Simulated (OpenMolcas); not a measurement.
**LiH (SMILES [LiH]): a chain of runs**

We compute a single-point energy (HF/6-31G**), then a single-point energy (FCI/6-31G**), then the vertical excitations of LiH. 

The results are computed with OpenMolcas 26.06.

**Experimental background.**

Lithium hydride, LiH, free molecule: measured properties

For the X ¹Σ⁺ ground state, reference works give an equilibrium bond length of 1.596 Å [7], with 1.59535 Å [9] and 1.60 Å [10] as further compiled values. The harmonic wavenumber ω_e is 1405.6 cm⁻¹ [7] or 1405.7 cm⁻¹ [6], and the rotational constant B_e is 7.514 cm⁻¹ [7]. Taken with the bond length, this B_e fits ⁷LiH. A rotational constant given simply as B, 7.51 cm⁻¹ [8], matches B_e and not the slightly smaller constant of the vibrational ground level.

The compiled dipole moments are 5.884 D [11], 5.88 D [10] and −5.882 D [12]. The last follows a convention in which a positive sign would put the negative charge on lithium [12], so its minus sign means Li⁺H⁻.

Three lines of the A ¹Σ⁺ – X ¹Σ⁺ system of ⁷LiH were measured by laser-induced fluorescence in a cold supersonic beam, with lithium supplied by laser ablation [5]. From v″ = 0 to v′ = 3, R(0) lies at 805798.1 GHz and R(1) at 805702.4 GHz; from v″ = 1 to v′ = 6, R(0) lies at 797837.6 GHz [5]. The wavemeter's absolute accuracy was ±0.6 GHz, and the frequencies agree with earlier tabulated ones or, for untabulated lines, with values from Dunham coefficients [5]. Each is a transition between single rovibrational levels, to be compared with a calculated level difference and not with a vertical excitation energy.

The compiled energy for dissociation into gaseous atoms is 56 kcal/mol at 0 K [3], and the bond enthalpy at 298 K is 56.91 ± 0.01 kcal/mol [1]. The zero-point energy, about 2 kcal/mol, has to be added to the 0 K value before it is compared with a calculated well depth. The standard enthalpy of formation of the gas is 139.2 kJ/mol [15], which is consistent with the 298 K bond enthalpy.

The compiled electron affinity is 0.342 ± 0.012 eV [4]. Two further compiled values belong to the deuterated molecule, LiD: a first ionization energy of 7.7 ± 0.1 eV [13], and a quadrupole coupling eqQ at the deuteron of 0.033 ± 0.001 MHz, from molecular beam resonance [14]. The isotope shift of the ionization energy is well below the quoted uncertainty.

One compiled dissociation energy, 2.43 eV, is labelled as a room-temperature value [2]. The label is doubtful, since the figure matches the 0 K energy and falls below the 298 K enthalpy.

Sources

[1] a printed reference work, on ionic radii and diatomic bond strengths tables
[2] a printed reference work, on covalent bonding in s-state diatomic molecules
[3] a printed reference work, on heats of formation and dissociation energies
[4] a printed reference work, on electron affinities of molecules and radicals
[5] "A supersonic beam of cold lithium hydride molecules" (2006, arXiv:physics/0612163)
[6] a printed reference work, on ab initio calculations of small molecule properties
[7] a printed reference work, on spectroscopic constants of diatomic molecules
[8] a printed reference work, on rotational energy levels and spectroscopy of linear molecules
[9] a printed reference work, on spectroscopic constants of diatomic molecules
[10] a printed reference work, on bond lengths and dipole moments of small molecules
[11] a printed reference work, on electric dipole moments of small molecules
[12] a printed reference work, on semiempirical orbital calculations compared with observed diatomic molecules
[13] a printed reference work, on gas-phase ionization energies and ion formation enthalpies
[14] a printed reference work, on hyperfine interactions from molecular beam resonance spectroscopy
[15] a printed reference work, on thermodynamic formation data for lead, lithium, magnesium compounds

This is context; the session makes no direct comparison.

## (1) Starting point

The species is LiH (2 atoms), meant as a singlet with charge 0. As SMILES, `[LiH]`. The bond length is the measured one.

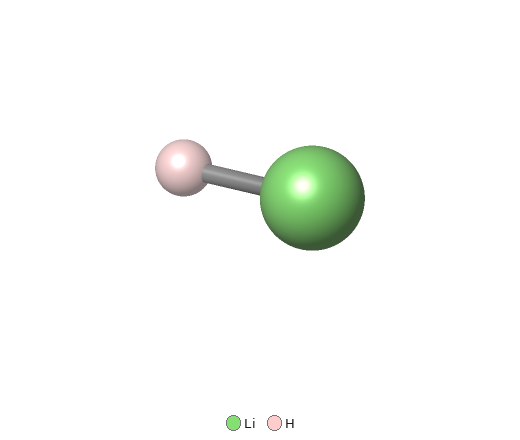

The structure, seen from a chosen angle (lithium green, hydrogen pink).

## (2) The energy at HF/6-31G(d,p) (spherical functions) (run 1)

File coord.xyz:

```xyz
2

Li     0.000000     0.000000     0.000000
H      0.000000     0.000000     1.595700
```

File step1.input:

```
&GATEWAY
  BasLib=$CurrDir
  Coord=coord.xyz
  Basis=6-31Gss
  Group=NoSym

&SEWARD

&SCF
  PrOrbitals=1 1
```

The basis set 6-31G** is read from a file made from the Basis Set Exchange's data (not shown).

Run with:

```sh
$ export MOLCAS_MEM=1860
$ pymolcas step1.input > step1.log
```

The program printed:

```text
--- Start Module: gateway ---
[...]
--- Stop Module: gateway /rc=_RC_ALL_IS_WELL_ ---
--- Start Module: seward ---
[...]
      Basis functions           19
--- Stop Module: seward /rc=_RC_ALL_IS_WELL_ ---
--- Start Module: scf ---
[...]
       Convergence after   8 Iterations
[...]
::    Total SCF energy                                 -7.9811408651
[...]
      Total spin, S                                     0.0000000000
[...]
      Total electronic charge=    4.000000
      Total            charge=   -0.000000
[...]
      Dipole Moment (debye):
      Origin of the operator (angstrom)=    0.0000    0.0000    0.2004
                   X= -5.9785E-16               Y=  1.4766E-16               Z= -5.8855E+00           Total=  5.8855E+00
      Quadrupole Moment (debye*angstrom):
[...]
--- Stop Module: scf /rc=_RC_ALL_IS_WELL_ ---
[...]
```

It took 1.6 s on 1 thread of Arm Neoverse V1, shared host; peak memory 0.37 GiB.

## (3) A single-point energy at FCI/6-31G(d,p) (spherical functions) (run 2)

coord.xyz is that of step 2.

File step2.input:

```
* HLi full CI

&GATEWAY
  BasLib
  $CurrDir
  Coord
  coord.xyz
  Basis
  6-31Gss
  Group
  NoSym

&SEWARD

&RASSCF
  FileOrb
  $CurrDir/step1.ScfOrb
  Spin
  1
  Nactel
  4 0 0
  Inactive
  0
  Ras2
  19
  CIRoot
  3 3 1
  OrbListing
  Nothing
  CIOnly
```

The basis set 6-31G** is read from a file made from the Basis Set Exchange's data (not shown).

Run with:

```sh
$ export MOLCAS_MEM=1860
$ pymolcas step2.input > step2.log
```

The program printed:

```text
--- Start Module: gateway ---
[...]
--- Start Module: seward ---
[...]
      Basis functions           19
[...]
      Number of active orbitals                 19
[...]
      Spin quantum number                      0.0
[...]
      Active orbitals                           19
[...]
      Number of CSFs                         10830
[...]
      Number of root(s) required                 3
[...]
      printout of CI-coefficients larger than  0.05 for root  1
      energy=      -8.008640
      conf/sym  1111111111111111111     Coeff  Weight
             1  2200000000000000000  -0.98745 0.97506
            91  2000020000000000000   0.05009 0.00251
          2941  2000000002000000000   0.05167 0.00267
[...]
      Natural orbitals and occupation numbers for root  1
      sym 1:   1.999867   1.953540   0.000043   0.000004   0.000004   0.032440   0.000001   0.000019   0.000019   0.000003
               0.004758   0.004758   0.000010   0.000010   0.003444   0.000483   0.000236   0.000236   0.000125
      Natural orbitals and occupation numbers for root  2
      sym 1:   1.999831   0.662357   1.334518   0.000488   0.000488   0.000021   0.000067   0.000015   0.000015   0.000930
               0.000232   0.000232   0.000007   0.000007   0.000008   0.000700   0.000024   0.000024   0.000038
      Natural orbitals and occupation numbers for root  3
      sym 1:   1.999818   0.998658   0.000000   0.998597   0.000001   0.000116   0.000040   0.001009   0.000297   0.001016
               0.000016   0.000121   0.000000   0.000289   0.000014   0.000004   0.000004   0.000000   0.000001
[...]
::    RASSCF root number  1 Total energy:     -8.00863997
::    RASSCF root number  2 Total energy:     -7.88119500
::    RASSCF root number  3 Total energy:     -7.84254838
[...]
      Total electronic charge=    4.000000
      Total            charge=   -0.000000
[...]
```

Wall time 2.3 s (1 thread of Arm Neoverse V1, shared host); peak memory 0.37 GiB.

The roots found:

| excited state | energy (eV) |
| --- | --- |
| 1 | 3.468 |
| 2 | 4.520 |

## (4) The vertical excitations at FCI/6-31G(d,p) (spherical functions) (run 3)

coord.xyz is that of step 3.

File step3.input:

```
&GATEWAY
 BasLib = $CurrDir
 Coord = coord.xyz
 Basis = 6-31Gss
 Group = NoSym

&SEWARD

&RASSCF
 FileOrb = $CurrDir/step1.ScfOrb
 Spin = 1
 Nactel = 4 0 0
 Inactive = 0
 Ras2 = 19
 CIRoot = 4 4 1
 OrbListing = Nothing
 CIOnly

&RASSI
 NrOfJobIphs = 1 all
```

The basis set 6-31G** is read from a file made from the Basis Set Exchange's data (not shown).

Run with:

```sh
$ export MOLCAS_MEM=1860
$ pymolcas step3.input > step3.log
```

The program printed:

```text
--- Start Module: gateway ---
[...]
--- Stop Module: gateway /rc=_RC_ALL_IS_WELL_ ---
[...]
      Basis functions           19
[...]
--- Start Module: rasscf ---
[...]
      Number of active orbitals                 19
[...]
      Spin quantum number                      0.0
[...]
      Active orbitals                           19
[...]
      Number of CSFs                         10830
[...]
      Number of root(s) required                 4
[...]
      Natural orbitals and occupation numbers for root  1
      sym 1:   1.999867   1.953540   0.000043   0.000004   0.000004   0.032440   0.000001   0.000019   0.000019   0.000003
               0.004758   0.004758   0.000010   0.000010   0.003444   0.000483   0.000236   0.000236   0.000125
      Natural orbitals and occupation numbers for root  2
      sym 1:   1.999831   0.662357   1.334518   0.000488   0.000488   0.000021   0.000067   0.000015   0.000015   0.000930
               0.000232   0.000232   0.000007   0.000007   0.000008   0.000700   0.000024   0.000024   0.000038
      Natural orbitals and occupation numbers for root  3
      sym 1:   1.999818   0.998658   0.000000   0.000001   0.998597   0.000116   0.000040   0.000297   0.001009   0.001016
               0.000121   0.000016   0.000289   0.000000   0.000001   0.000014   0.000000   0.000004   0.000004
[...]
::    RASSCF root number  1 Total energy:     -8.00863997
::    RASSCF root number  2 Total energy:     -7.88119500
[...]
      Total electronic charge=    4.000000
      Total            charge=   -0.000000
[...]
--- Stop Module: rasscf /rc=_RC_ALL_IS_WELL_ ---
[...]
::    RASSI State    1     Total energy:      -8.00863996741461
::    RASSI State    2     Total energy:      -7.88119500089146
::    RASSI State    3     Total energy:      -7.84254838171816
::    RASSI State    4     Total energy:      -7.84254838171816
[...]
```

Run time: 19 s. Hardware: 1 thread of Arm Neoverse V1, shared host; peak memory 0.37 GiB.

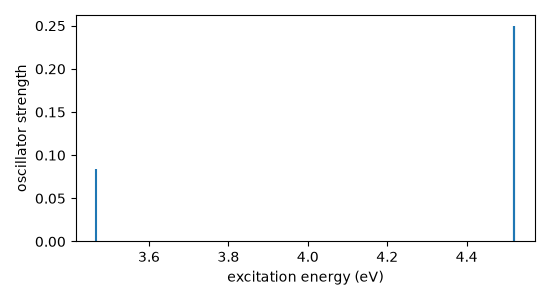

Vertical excitations as sticks.

The roots found:

| excited state | energy (eV) | strength |
| --- | --- | --- |
| 1 | 3.468 | 0.0845 |
| 2 | 4.520 | 0.2499 |
| 3 | 4.520 | 0.2499 |

## (5) Results

| quantity | value |
| --- | --- |
| run 1, HF/6-31G**: total energy | -7.98114 Eh |
| run 1, HF/6-31G**: dipole moment | 5.89 D |
| run 1, HF/6-31G**: HOMO energy | -8.16 eV |
| run 1, HF/6-31G**: LUMO energy | 0.26 eV |
| run 1, HF/6-31G**: HOMO–LUMO gap | 8.42 eV |
| run 2, FCI/6-31G**: total energy | -8.00864 Eh |
| run 2, FCI/6-31G**: dipole moment (CI density) | 5.58 D |
| run 2, FCI/6-31G**: lowest excitation energy within this active space | 3.47 eV |

What this shows: The brightest of the 3 transitions from the ground state lies at 4.52 eV (274 nm, f = 0.500, degenerate roots summed); the lowest, at 3.47 eV, has f = 0.085.
